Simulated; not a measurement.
# One shape, several levels: SO3 (sulfur trioxide)

Aim: a comparison of 6 runs (UHF/STO-3G, BHLYP/STO-3G, UPBE/STO-3G, CCSDTQ/STO-3G, CCSD(T)/STO-3G, UCCSD(T)/STO-3G) of SO3 (sulfur trioxide). 

The results are computed with an electronic-structure code.

32 further runs of the same task are left out: 12 that didn't finish, 20 set aside as unsound or not needed.

**Experimental background.**

Sulfur trioxide, SO₃, free molecule

The free SO₃ molecule is planar with D₃h symmetry, its three equivalent S–O bonds having strong multiple-bond character and a length of 1.4198 Å from infrared spectroscopy, a compiled value [8]. Removing one oxygen atom to leave SO₂ takes 342.7 kJ/mol in a reference compilation [7]. A static well depth exceeds the zero-kelvin dissociation energy by roughly 14 kJ/mol, the zero-point energy lost when the bond breaks.

For formation of the gas from the elements, reference works give enthalpies of −94.6 kcal/mol at 298.16 K [1], −94.39 kcal/mol at 298.15 K [2] and −395.4 kJ/mol [3]; these agree to within about 1 kJ/mol. The compiled standard molar entropy of the gas is 256.65 J/(mol K) at 298.15 K [4].

The electrons are firmly held, with a compiled first ionisation energy of 12.82 eV [6]. The oxygen atoms are only weakly basic: the compiled proton affinity is 588.3 kJ/mol [5], well below that of water.

The asymmetric stretch ν₃ is represented by an infrared band at 1396 cm⁻¹, assigned to SO₃ in an SO₂-containing mixed ice irradiated with soft X-rays at 50 K [9]. The same table also lists the band for unirradiated ice at 90 K [9], which makes its assignment to an irradiation product uncertain. It belongs in any case to a molecule in ice, and is a poor reference for the free molecule.

Sources

[1] a printed reference work, on thermodynamic properties and molecular dipole moments tables
[2] a printed reference work, on heats and free energies of formation of compounds
[3] a printed reference work, on standard thermodynamic properties of inorganic and organic substances
[4] a printed reference work, on thermochemical data of inorganic oxides and sulfates
[5] a printed reference work, on gas-phase proton affinities of small molecules
[6] a printed reference work, on ionisation energies of gas-phase atoms and small molecules
[7] a printed reference work, on melting points, boiling points and bond dissociation energies
[8] a printed reference work, on gas-phase molecular structures of inorganic molecules
[9] "The effect of broadband soft X-rays in SO2-containing ices: Implication on the photochemistry of ices towards young stellar objects" (2015, arXiv:1509.00237)

This is context; the session makes no direct comparison.

## Step 1: The system as given

SO3 has 4 atoms, charge 0, and is taken as a singlet. SMILES: `O=S(=O)=O`. The S2–O1 distance was set to 2.129 Å, away from the relaxed value.

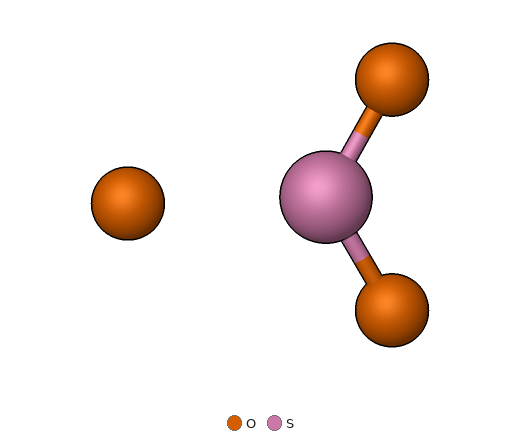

The structure, seen from a chosen angle (oxygen orange, sulfur pink).

## Step 2: The energy at UHF/STO-3G (run 1)

Input file molecule.yaml:

```yaml
crystal:
  periodic: [false, false, false]
  atoms:
    - {symbol: O, position_ang: [-1.682357, -1.026898, 0.805099]}
    - {symbol: S, position_ang: [0.000010, -0.000030, -0.000040]}
    - {symbol: O, position_ang: [1.308940, -0.327680, 0.440460]}
    - {symbol: O, position_ang: [-0.187380, 1.012320, -0.977150]}
basis:
  gaussian:
    orbitals: STO-3G
magnetization:
  spin_polarized: true
  initial_magnetization: 0
hamiltonian:
  xc: hf
accuracy: high
```

Run with:

```sh
dft run molecule.yaml --threads 1 --pin off --max-ram 3480MiB --events-out events.jsonl --progress --plain --runs-dir runs
```

Log:

```text
Warning: RAYON_NUM_THREADS=1 ignored (pool sized by the plan → 1); use --threads N
Functional definition: HF
  name "HF"
  exchange = exact_x
  correlation = 0
447 factors; integrals over basis functions are off by at most 2.9e-8 eV
mean field evaluation 1: about -16697.1569 eV, gradient 4.0e1 eV
mean field evaluation 2: about -16697.2474 eV, gradient 4.0e1 eV
mean field evaluation 4: about -16700.8039 eV, gradient 3.7e1 eV
mean field evaluation 8: about -16715.0475 eV, gradient 2.3e-1 eV
mean field evaluation 16: about -16715.0487 eV, gradient 1.5e-3 eV
mean field evaluation 32: about -16715.0487 eV, gradient 1.7e-7 eV
mean field evaluation 64: about -16717.0889 eV, gradient 1.5e-2 eV
mean field evaluation 96: about -16718.2658 eV, gradient 3.1e-1 eV
mean field evaluation 128: about -16717.2239 eV, gradient 3.9e0 eV
mean field evaluation 160: about -16717.8201 eV, gradient 2.7e0 eV
mean field evaluation 192: about -16715.4158 eV, gradient 2.6e0 eV
mean field evaluation 224: about -16718.4067 eV, gradient 3.6e-6 eV
mean field evaluation 256: about -16709.5405 eV, gradient 2.2e1 eV
mean field evaluation 288: about -16715.8869 eV, gradient 3.2e0 eV
mean field evaluation 320: about -16714.0700 eV, gradient 3.6e0 eV
mean field evaluation 352: about -16715.0487 eV, gradient 3.1e-4 eV
mean field evaluation 384: about -16703.7512 eV, gradient 2.1e1 eV
mean field evaluation 416: about -16702.9733 eV, gradient 1.8e1 eV
mean field -16718.52376349 eV, -614.3944160857 hartree, gradient 2.0e-8 eV, S^2 1.997393; 9 other end points of the search recorded, 0 dependent functions left out
reference -16718.52376349 eV, -614.3944160857 hartree; 20, 20 occupied and 4, 4 virtual orbitals, 447 factors
Total energy: -16718.52376349 eV, -614.3944160857 hartree
```

Run time: 2.5 s. Hardware: 1 thread of Arm Neoverse V1, shared host.

## Step 3: The energy at BHLYP/STO-3G (run 2)

Input file run.yaml:

```yaml
crystal:
  periodic: [false, false, false]
  atoms:
    - {symbol: O, position_ang: [-1.682357, -1.026898, 0.805099]}
    - {symbol: S, position_ang: [0.000010, -0.000030, -0.000040]}
    - {symbol: O, position_ang: [1.308940, -0.327680, 0.440460]}
    - {symbol: O, position_ang: [-0.187380, 1.012320, -0.977150]}
basis:
  gaussian:
    orbitals: STO-3G
hamiltonian:
  xc: {name: BHLYP}
accuracy: high
```

Run with:

```sh
dft run run.yaml --threads 1 --pin off --max-ram 3480MiB --events-out events.jsonl --progress --plain --runs-dir runs
```

Log:

```text
Warning: RAYON_NUM_THREADS=1 ignored (pool sized by the plan → 1); use --threads N
Functional definition: BHLYP
  name "BHLYP"
  parameter a = 0.5
  exchange = (1 - a)*b88_x + a*exact_x
  correlation = lyp_c
447 factors; integrals over basis functions are off by at most 2.9e-8 eV
mean field evaluation 1: about -16739.6055 eV, gradient 6.0e1 eV
mean field evaluation 2: about -16558.9741 eV, gradient 9.8e1 eV
mean field evaluation 4: about -16746.7156 eV, gradient 4.4e1 eV
mean field evaluation 8: about -16756.4817 eV, gradient 1.6e0 eV
mean field evaluation 16: about -16756.5845 eV, gradient 5.9e-4 eV
mean field -16756.58447931 eV, -615.7931215939 hartree, gradient 4.4e-8 eV, S^2 0.000000; 0 other end points of the search recorded, 0 dependent functions left out
reference -16756.58449279 eV, -615.7931220890 hartree; 20, 20 occupied and 4, 4 virtual orbitals, 447 factors
Total energy: -16756.58449279 eV, -615.7931220890 hartree
```

It took 1.6 s on 1 thread of Arm Neoverse V1, shared host; peak memory 0.096 GiB.

Runs 3 to 5 aren't shown in full; the table further down has their settings and results.

## Step 4: The energy at UCCSD(T)/STO-3G (run 6)

Input file job.yaml:

```yaml
basis:
  gaussian:
    orbitals: STO-3G
crystal:
  periodic: [false, false, false]
  atoms:
    - {symbol: O, position_ang: [-1.682357, -1.026898, 0.805099]}
    - {symbol: S, position_ang: [0.000010, -0.000030, -0.000040]}
    - {symbol: O, position_ang: [1.308940, -0.327680, 0.440460]}
    - {symbol: O, position_ang: [-0.187380, 1.012320, -0.977150]}
magnetization:
  spin_polarized: true
  initial_magnetization: 0
correlation:
  method: ccsd_t
  frozen_orbitals: {O: 1, S: 5}
accuracy: high
scf:
  omitted_lower_state_checks: [cluster_reference, increment]
```

Run with:

```sh
dft run job.yaml --threads 1 --pin off --max-ram 3480MiB --events-out events.jsonl --progress --plain --runs-dir runs
```

Log:

```text
Warning: RAYON_NUM_THREADS=1 ignored (pool sized by the plan → 1); use --threads N
[... 20 lines left out ...]
8 core orbitals not correlated: weight in the atoms' cores, before any rotation towards them, 1.000 or more for the frozen orbitals, at most 0.000 for the correlated occupied ones
[... 249 lines left out ...]
Total energy: -16720.67831708 eV, -614.4735944698 hartree
Checks for a lower state left out: cluster_reference, increment
```

Wall time 5.4 s (1 thread of Arm Neoverse V1, shared host).

## Step 5: The series

```
run            level  frozen core orbitals  energy (Eh)  wall time
  1       UHF/STO-3G                     –  -614.394416      2.5 s
  2     BHLYP/STO-3G                     –  -615.793122      1.6 s
  3      UPBE/STO-3G                     –  -615.545919      6.9 s
  4    CCSDTQ/STO-3G                     8  -614.515753       58 s
  5   CCSD(T)/STO-3G                     8  -614.506919     0.42 s
  6  UCCSD(T)/STO-3G                     8  -614.473594      5.4 s
```

## Step 6: Summary of results

```
                                          quantity          value
                               run 6: total energy  -614.47359 Eh
run 6: correlation energy (8 core orbitals frozen)      -79.2 mEh
                             run 6: (T) correction      -1.97 mEh
          run 6: ⟨S²⟩ of the reference determinant          1.997
                              run 6: T1 diagnostic          0.017
```

Below the UHF energy at the same shape and in the same basis (STO-3G): CCSDTQ -121.3 mEh; CCSD(T) -112.5 mEh; UCCSD(T) -79.2 mEh. Some of these start from another determinant than that one, so these aren't their correlation energies. Totals of different functionals can't be ranked against each other. In runs 4, 5 the log says that unrestricted orbitals would lower the reference, so the values rest on an unstable closed-shell determinant (other closed-shell runs at this shape may share the fault). In runs 1, 2, 3, 4, 5, 6 the basis is minimal, so the values are rough. Spin contamination of the reference: run 1 ⟨S²⟩ = 2.00, run 6 ⟨S²⟩ = 2.00, run 3 ⟨S²⟩ = 0.75. Where it is this large, the reference is a mixture of spin states, and values that rest on it are in doubt. All runs together took 75 s, the longest 58 s.
